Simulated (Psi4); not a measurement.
# Br2 (SMILES BrBr): levels of theory compared

We compute a comparison of 4 runs (HF/3-21G, HF/def2-SVP, B3LYP/6-31G*, B2PLYP/def2-TZVP) of Br2. 

Program for the calculation: Psi4 1.11.

7 further runs of the same task are left out: 7 for a known fault of the program.

**Experimental background.**

Measured properties of the free Br₂ molecule

All values concern gaseous Br₂, and all except those from [15] are compiled in reference works. The equilibrium bond length of the ground state, from molecular spectroscopy, is 228.10 pm [2]. The rotational constants are Bₑ = 0.082107 cm⁻¹ and B₀ = 0.081948 cm⁻¹ [6]. For ⁷⁹Br₂ the harmonic wavenumber ωₑ is 325.321 cm⁻¹ from molecular spectroscopy [2] and 325.26 ± 0.1 cm⁻¹ from resonance Raman scattering of the gas [7]. Another compiled harmonic value is 323.2 cm⁻¹ [8]. The isotopologue matters at this level, since ωₑ of ⁷⁹Br⁸¹Br lies about 2 cm⁻¹ below that of ⁷⁹Br₂.

The spectroscopic dissociation energy D₀ is 1.9707 eV [2]. Spin-orbit coupling stabilises the separated atoms more than the molecule and lowers this energy by roughly 0.3 eV, which is decisive for a calculation that omits it; zero-point motion takes off a further 0.02 eV. At 298 K the bond dissociation energy is given as 46.1 kcal/mol [1] and 193 kJ/mol [3], which agree after conversion.

The formation enthalpy of the gas is 30.91 kJ/mol at 298 K, relative to liquid bromine [4], and 10.922 ± 0.03 kcal/mol at 0 K [5], where the stable element is solid. Both therefore include the cohesion of a condensed phase.

The first ionisation potential is 10.52 eV [12], and the average dipole polarizability is 7.02 × 10⁻²⁴ cm³ [11].

Two Rydberg states were reached from the ground state by (2+1) REMPI in a supersonic jet in helium, at a rotational temperature of about 25 K. The v = 1 level of [²Π₁/₂]c 5d; 0g⁺ was excited at a two-photon energy of about 81405 cm⁻¹ [15]. For the v = 2 level of [²Π₃/₂]c 6d; 0g⁺ the one-photon energy was 40666.5 cm⁻¹ [15], and the transition takes two such photons. These are energies of single vibronic levels, not vertical excitation energies.

Two other bond lengths are 2.284 Å [10] and an average length of 2.286 Å [9]; the equilibrium length above is the one to compare with a calculated energy minimum.

The electron affinity is less certain. It is given as 2.6 eV [14] and 2.53 eV [13], the latter an older value that later measurements place slightly lower.

An absorption maximum of 483 nm is given for ⁷⁹Br₂ [7]. It belongs to the ³Π(0u⁺) component and is not the maximum of the visible band as a whole, which lies near 415 nm.

Sources

[1] a printed reference work, on bond dissociation energies of gaseous molecules
[2] a printed reference work, on vibration-rotation spectra and constants of diatomic molecules
[3] a printed reference work, on chemical bond energies of small molecules
[4] a printed reference work, on standard thermodynamic data and third law
[5] a printed reference work, on enthalpies of formation of small gas molecules
[6] a printed reference work, on rotational constants and moments of inertia of molecules
[7] a printed reference work, on resonance Raman spectroscopy of diatomic species
[8] a printed reference work, on vibrational spectra and constants of diatomic molecules
[9] a printed reference work, on bond lengths and bond energies of small molecules
[10] a printed reference work, on preparation and properties of halogen fluorides
[11] a printed reference work, on average electric dipole polarizabilities of molecules
[12] a printed reference work, on ionic radii, ionisation potentials and electron affinities
[13] a printed reference work, on electron affinities and ionization energies of molecules
[14] a printed reference work, on molecular dipole moments, polarizabilities and electron affinities
[15] "Predissociation Dynamics of Br2 in the [2Π1/2]c5d; 0g+ and [2Π3/2]c6d; 0g+ Rydberg States by Velocity Map Imaging Study" (2022, doi:10.1021/acsomega.2c02921)

The runs below aren't set against these values.

## (1) The molecule

The species is Br2 (2 atoms), meant as a singlet with charge 0. As SMILES, `BrBr`. The shape is that of a GFN2-xTB optimisation.

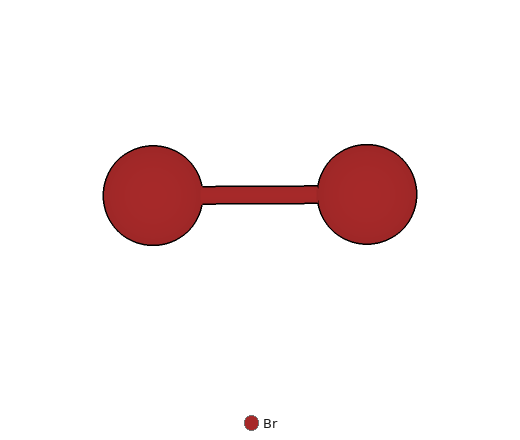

The structure, seen from a chosen angle (bromine red).

## (2) The energy at HF/3-21G (run 1)

br2.inp

```
memory 1600 mb

molecule geom {
  Br     1.83893029    -0.61499247     0.94219855
  Br    -1.83893029     0.61499247    -0.94219855
  units au
  symmetry c1
  no_reorient
  no_com
}

set reference rhf
set puream true
set e_convergence 1e-09
set d_convergence 1e-08
set scf_type pk

energy_value, wavefunction = energy("scf/3-21G", return_wfn=True)
```

Started as:

```bash
$ psi4 -n 1 br2.inp br2.out
```

br2.out:

```text
[...]
  Running in c1 symmetry.
[...]
  Nuclear repulsion =  284.112838548363641
[...]
  Multiplicity = 1
[...]
  Nalpha       = 35
  Nbeta        = 35
[...]
    Number of basis functions: 44
[...]
   @RHF iter   1: -5120.01168254289860   -3.14941e+00   8.95501e-03 DIIS/ADIIS
[...]
   @RHF iter   7: -5120.06972520540785   -6.36646e-12   4.93894e-09 DIIS
[...]
    Orbital Energies [Eh]
    ---------------------
    Doubly Occupied:
       1A   -486.820522     2A   -486.820446     3A    -64.828697
       4A    -64.828621     5A    -58.017219     6A    -58.017180
       7A    -58.014795     8A    -58.014795     9A    -58.014661
      10A    -58.014661    11A     -9.823278    12A     -9.823249
      13A     -7.407487    14A     -7.407388    15A     -7.392465
      16A     -7.392465    17A     -7.392456    18A     -7.392456
      19A     -3.137771    20A     -3.136018    21A     -3.130996
      22A     -3.130996    23A     -3.130912    24A     -3.130912
      25A     -3.114385    26A     -3.114385    27A     -3.114377
      28A     -3.114377    29A     -1.106933    30A     -0.939509
      31A     -0.513909    32A     -0.500868    33A     -0.500868
      34A     -0.400169    35A     -0.400169
[...]
  @RHF Final Energy: -5120.06972520540785
   => Energetics <=
    Nuclear Repulsion Energy =            284.1128385483636407
    One-Electron Energy =               -7706.2843444873960834
    Two-Electron Energy =                2302.1017807336247643
    Total Energy =                      -5120.0697252054078490
[...]
 Multipole Moments:
 ------------------------------------------------------------------------------------
     Multipole            Electronic (a.u.)      Nuclear  (a.u.)        Total (a.u.)
 ------------------------------------------------------------------------------------
 L = 1.  Multiply by 2.5417464519 to convert [e a0] to [Debye]
 Dipole X            :          0.0000000            0.0000000            0.0000000
 Dipole Y            :         -0.0000000            0.0000000           -0.0000000
 Dipole Z            :          0.0000000            0.0000000            0.0000000
 Magnitude           :                                                    0.0000000
[...]
```

Wall time 1.2 s (1 thread of AMD EPYC 9R45 (Zen 5), shared host); peak memory 0.2 GiB.

## (3) A single-point energy at HF/def2-SVP (run 2)

calc.inp

```
memory 1600 mb

molecule geom {
  0 1
  Br     0.973120    -0.325440     0.498590
  Br    -0.973120     0.325440    -0.498590
  symmetry c1
  no_reorient
  no_com
}

set {
  basis def2-SVP
  puream true
  e_convergence 1e-09
  d_convergence 1e-08
  scf_type pk
}

result, w = energy("hf", return_wfn=True)
oeprop(w, "DIPOLE", "LOWDIN_CHARGES", "WIBERG_LOWDIN_INDICES")
```

Started as:

```bash
$ psi4 calc.inp calc.out -n 1
```

calc.out:

```text
[...]
  Running in c1 symmetry.
[...]
  Nuclear repulsion =  284.112838916209853
[...]
  Multiplicity = 1
[...]
  Nalpha       = 35
  Nbeta        = 35
[...]
    Number of basis functions: 64
[...]
   @RHF iter   1: -5143.90270970019810   -3.29797e+00   2.19015e-02 DIIS/ADIIS
[...]
   @RHF iter   9: -5144.18489638172650   -4.54747e-12   1.38131e-09 DIIS
[...]
    Orbital Energies [Eh]
    ---------------------
    Doubly Occupied:
       1A   -490.020081     2A   -490.020070     3A    -65.187960
       4A    -65.187957     5A    -58.560471     6A    -58.560471
       7A    -58.557907     8A    -58.557907     9A    -58.557898
      10A    -58.557898    11A     -9.879058    12A     -9.879001
      13A     -7.497905    14A     -7.497747    15A     -7.484633
      16A     -7.484633    17A     -7.484614    18A     -7.484614
      19A     -3.241974    20A     -3.239725    21A     -3.235777
      22A     -3.235777    23A     -3.235025    24A     -3.235025
      25A     -3.220731    26A     -3.220731    27A     -3.220681
      28A     -3.220681    29A     -1.104383    30A     -0.946422
      31A     -0.534366    32A     -0.504346    33A     -0.504346
      34A     -0.404534    35A     -0.404534
[...]
  @RHF Final Energy: -5144.18489638172650
   => Energetics <=
    Nuclear Repulsion Energy =            284.1128389162098529
    One-Electron Energy =               -7730.2557081486338575
    Two-Electron Energy =                2301.9579728506987522
    Total Energy =                      -5144.1848963817255935
[...]
 Multipole Moments:
 ------------------------------------------------------------------------------------
     Multipole            Electronic (a.u.)      Nuclear  (a.u.)        Total (a.u.)
 ------------------------------------------------------------------------------------
 L = 1.  Multiply by 2.5417464519 to convert [e a0] to [Debye]
 Dipole X            :          0.0000000            0.0000000            0.0000000
 Dipole Y            :         -0.0000000            0.0000000           -0.0000000
 Dipole Z            :          0.0000000            0.0000000            0.0000000
 Magnitude           :                                                    0.0000000
[...]
```

It took 1.4 s on 1 thread of AMD EPYC 9R45 (Zen 5), shared host; peak memory 0.23 GiB.

## (4) A single-point energy at B3LYP/6-31G(d) (Cartesian functions) (run 3)

job.json

```json
{
 "schema_name": "qcschema_input",
 "schema_version": 1,
 "molecule": {
  "schema_name": "qcschema_molecule",
  "schema_version": 2,
  "symbols": ["Br", "Br"],
  "geometry": [1.83893029, -0.61499247, 0.94219855, -1.83893029, 0.61499247, -0.94219855],
  "molecular_charge": 0,
  "molecular_multiplicity": 1,
  "fix_symmetry": "c1",
  "fix_com": true,
  "fix_orientation": true
 },
 "driver": "energy",
 "model": {
  "method": "b3lyp",
  "basis": "6-31G*"
 },
 "keywords": {
  "puream": false,
  "e_convergence": 1e-09,
  "d_convergence": 1e-08,
  "scf_type": "pk",
  "dft_radial_points": 99,
  "dft_spherical_points": 590,
  "scf_properties": ["LOWDIN_CHARGES", "MULLIKEN_CHARGES", "WIBERG_LOWDIN_INDICES"]
 }
}
```

Started as:

```bash
$ psi4 --qcschema job.json -n 1 --memory 1600MB
```

stdout (excerpt; [...] marks lines left out):

```text
[...]
  Running in c1 symmetry.
[...]
  Nuclear repulsion =  284.112838548363641
[...]
  Multiplicity = 1
[...]
  Nalpha       = 35
  Nbeta        = 35
[...]
    Number of basis functions: 70
[...]
   @RKS iter   1: -5147.18968582845901   -2.48028e+00   3.20467e-02 ADIIS/DIIS
[...]
   @RKS iter   8: -5147.75416789200517   -4.54747e-12   1.14455e-09 DIIS
[...]
  @RKS Final Energy: -5147.75416789200517
   => Energetics <=
    Nuclear Repulsion Energy =            284.1128385483636407
    One-Electron Energy =               -7728.4127755583704129
    Two-Electron Energy =                2443.3300132915769609
    DFT Exchange-Correlation Energy =    -146.7842441735748764
    Empirical Dispersion Energy =           0.0000000000000000
    VV10 Nonlocal Energy =                  0.0000000000000000
    Total Energy =                      -5147.7541678920051709
[...]
 Multipole Moments:
 ------------------------------------------------------------------------------------
     Multipole            Electronic (a.u.)      Nuclear  (a.u.)        Total (a.u.)
 ------------------------------------------------------------------------------------
 L = 1.  Multiply by 2.5417464519 to convert [e a0] to [Debye]
 Dipole X            :         -0.0000000            0.0000000           -0.0000000
 Dipole Y            :          0.0000000            0.0000000            0.0000000
 Dipole Z            :         -0.0000000            0.0000000           -0.0000000
 Magnitude           :                                                    0.0000000
[...]
  Mulliken Charges: (a.u.)
   Center  Symbol    Alpha    Beta     Spin     Total
       1    BR    17.50000 17.50000  0.00000 -0.00000
       2    BR    17.50000 17.50000  0.00000  0.00000
   Total alpha = 35.00000, Total beta = 35.00000, Total charge =  0.00000
  Lowdin Charges: (a.u.)
   Center  Symbol    Alpha    Beta     Spin     Total
       1    BR    17.50000 17.50000  0.00000 -0.00000
       2    BR    17.50000 17.50000  0.00000  0.00000
  Total alpha = 35.00000, Total beta = 35.00000, Total charge =  0.00000
[...]
```

The result, in JSON:

```text
{
 "driver": "energy",
 "model": {
  "method": "b3lyp",
  "basis": "6-31G*"
 },
 "success": true,
 "return_result": -5147.754167892005,
 "properties": {
  "calcinfo_nbasis": 70,
  "calcinfo_nmo": 70,
  "calcinfo_nalpha": 35,
  "calcinfo_nbeta": 35,
  "calcinfo_natom": 2,
  "nuclear_repulsion_energy": 284.11283854836364,
  "return_energy": -5147.754167892005,
  "scf_one_electron_energy": -7728.41277555837,
  "scf_two_electron_energy": 2443.330013291577,
  "scf_xc_energy": -146.78424417357488,
  "scf_dipole_moment": [-4.650280160944931e-12, 1.8267609647182326e-12, -2.8713698085880424e-12],
  "scf_total_energy": -5147.754167892005,
  "scf_iterations": 8
 }
}
```

Run time: 2.5 s. Hardware: 1 thread of AMD EPYC 9R45 (Zen 5), shared host; peak memory 0.4 GiB.

## (5) A single-point energy at B2PLYP/def2-TZVP (density fitting for correlation) (run 4)

br2.xyz

```xyz
2
Br2
Br     0.973120    -0.325440     0.498590
Br    -0.973120     0.325440    -0.498590
```

run.py

```python
import psi4

psi4.set_memory('1600 MB')
psi4.set_num_threads(1)
psi4.core.set_output_file('psi4.out', False)

with open('br2.xyz') as f:
    atoms = ''.join(f.readlines()[2:])
m = psi4.geometry('0 1\n' + atoms + 'symmetry c1\nno_reorient\nno_com')

options = {'basis': 'def2-TZVP', 'puream': True, 'e_convergence': 1e-09, 'd_convergence': 1e-08, 'scf_type': 'pk', 'dft_radial_points': 99, 'dft_spherical_points': 590, 'num_frozen_docc': 18}
psi4.set_options(options)

result, w = psi4.energy('b2plyp', molecule=m, return_wfn=True)
print(f'total energy {result:.8f} hartree = {result * 27.211386:.5f} eV')
```

Started as:

```bash
$ python run.py
```

psi4.out:

```text
[...]
  Running in c1 symmetry.
[...]
  Nuclear repulsion =  284.112838916209853
[...]
  Multiplicity = 1
[...]
  Nalpha       = 35
  Nbeta        = 35
[...]
    Number of basis functions: 96
[...]
   @RKS iter   1: -5146.91461188586982   -2.81398e+00   1.94877e-02 DIIS/ADIIS
[...]
   @RKS iter   8: -5147.35960619069010   -4.36557e-11   9.74888e-09 DIIS
[...]
    Orbital Energies [Eh]
    ---------------------
    Doubly Occupied:
       1A   -485.898641     2A   -485.898636     3A    -63.649647
       4A    -63.649635     5A    -57.274413     6A    -57.274396
       7A    -57.270270     8A    -57.270270     9A    -57.270265
      10A    -57.270265    11A     -9.210583    12A     -9.210576
      13A     -6.952784    14A     -6.952652    15A     -6.938434
      16A     -6.938434    17A     -6.938423    18A     -6.938423
      19A     -2.913769    20A     -2.911518    21A     -2.908242
      22A     -2.908242    23A     -2.907575    24A     -2.907575
      25A     -2.894635    26A     -2.894635    27A     -2.894590
      28A     -2.894590    29A     -0.962175    30A     -0.825904
      31A     -0.474201    32A     -0.425991    33A     -0.425991
      34A     -0.336377    35A     -0.336377
[...]
  @RKS Final Energy: -5147.35960619069010
   => Energetics <=
    Nuclear Repulsion Energy =            284.1128389162098529
    One-Electron Energy =               -7730.6074523549241349
    Two-Electron Energy =                2385.9080393674053084
    DFT Exchange-Correlation Energy =     -86.7730321193803462
    Empirical Dispersion Energy =           0.0000000000000000
    VV10 Nonlocal Energy =                  0.0000000000000000
    Total Energy =                      -5147.3596061906891919
[...]
 Multipole Moments:
 ------------------------------------------------------------------------------------
     Multipole            Electronic (a.u.)      Nuclear  (a.u.)        Total (a.u.)
 ------------------------------------------------------------------------------------
 L = 1.  Multiply by 2.5417464519 to convert [e a0] to [Debye]
 Dipole X            :          0.0000000            0.0000000            0.0000000
 Dipole Y            :         -0.0000000            0.0000000           -0.0000000
 Dipole Z            :          0.0000000            0.0000000            0.0000000
 Magnitude           :                                                    0.0000000
[...]
```

Standard output:

```text
total energy -5147.53491528 hartree = -140071.55953 eV
```

Run time: 4.2 s. Hardware: 1 thread of AMD EPYC 9R45 (Zen 5), shared host; peak memory 0.63 GiB.

## (6) Overview of the runs

```csv
run,level,Cartesian functions,integration grid,energy (Eh),dipole moment (D),HOMO energy (eV),LUMO energy (eV),wall time
1,HF/3-21G,no,–,-5120.069725,0.00,-10.89,0.24,1.2 s
2,HF/def2-SVP,no,–,-5144.184896,0.00,-11.01,0.29,1.4 s
3,B3LYP/6-31G* (Cartesian functions),yes,99 radial × 590 angular,-5147.754168,0.00,-7.81,-3.83,2.5 s
4,B2PLYP/def2-TZVP (density fitting for correlation),no,99 radial × 590 angular,-5147.534915,–,-9.15,-2.16,4.2 s
```

## (7) Results

| quantity | value |
| --- | --- |
| run 4: total energy | -5147.53492 Eh |
| run 4: HOMO energy (SCF part's orbitals) | -9.15 eV |
| run 4: LUMO energy (SCF part's orbitals) | -2.16 eV |
| run 4: HOMO–LUMO gap (SCF part's orbitals) | 6.99 eV |

What this shows: The HOMO–LUMO gap runs from 3.98 eV (B3LYP/6-31G*) to 11.30 eV (HF/def2-SVP). The two ends differ in method and basis. Totals of different functionals can't be ranked against each other. All runs together took 9.3 s, the longest 4.2 s.
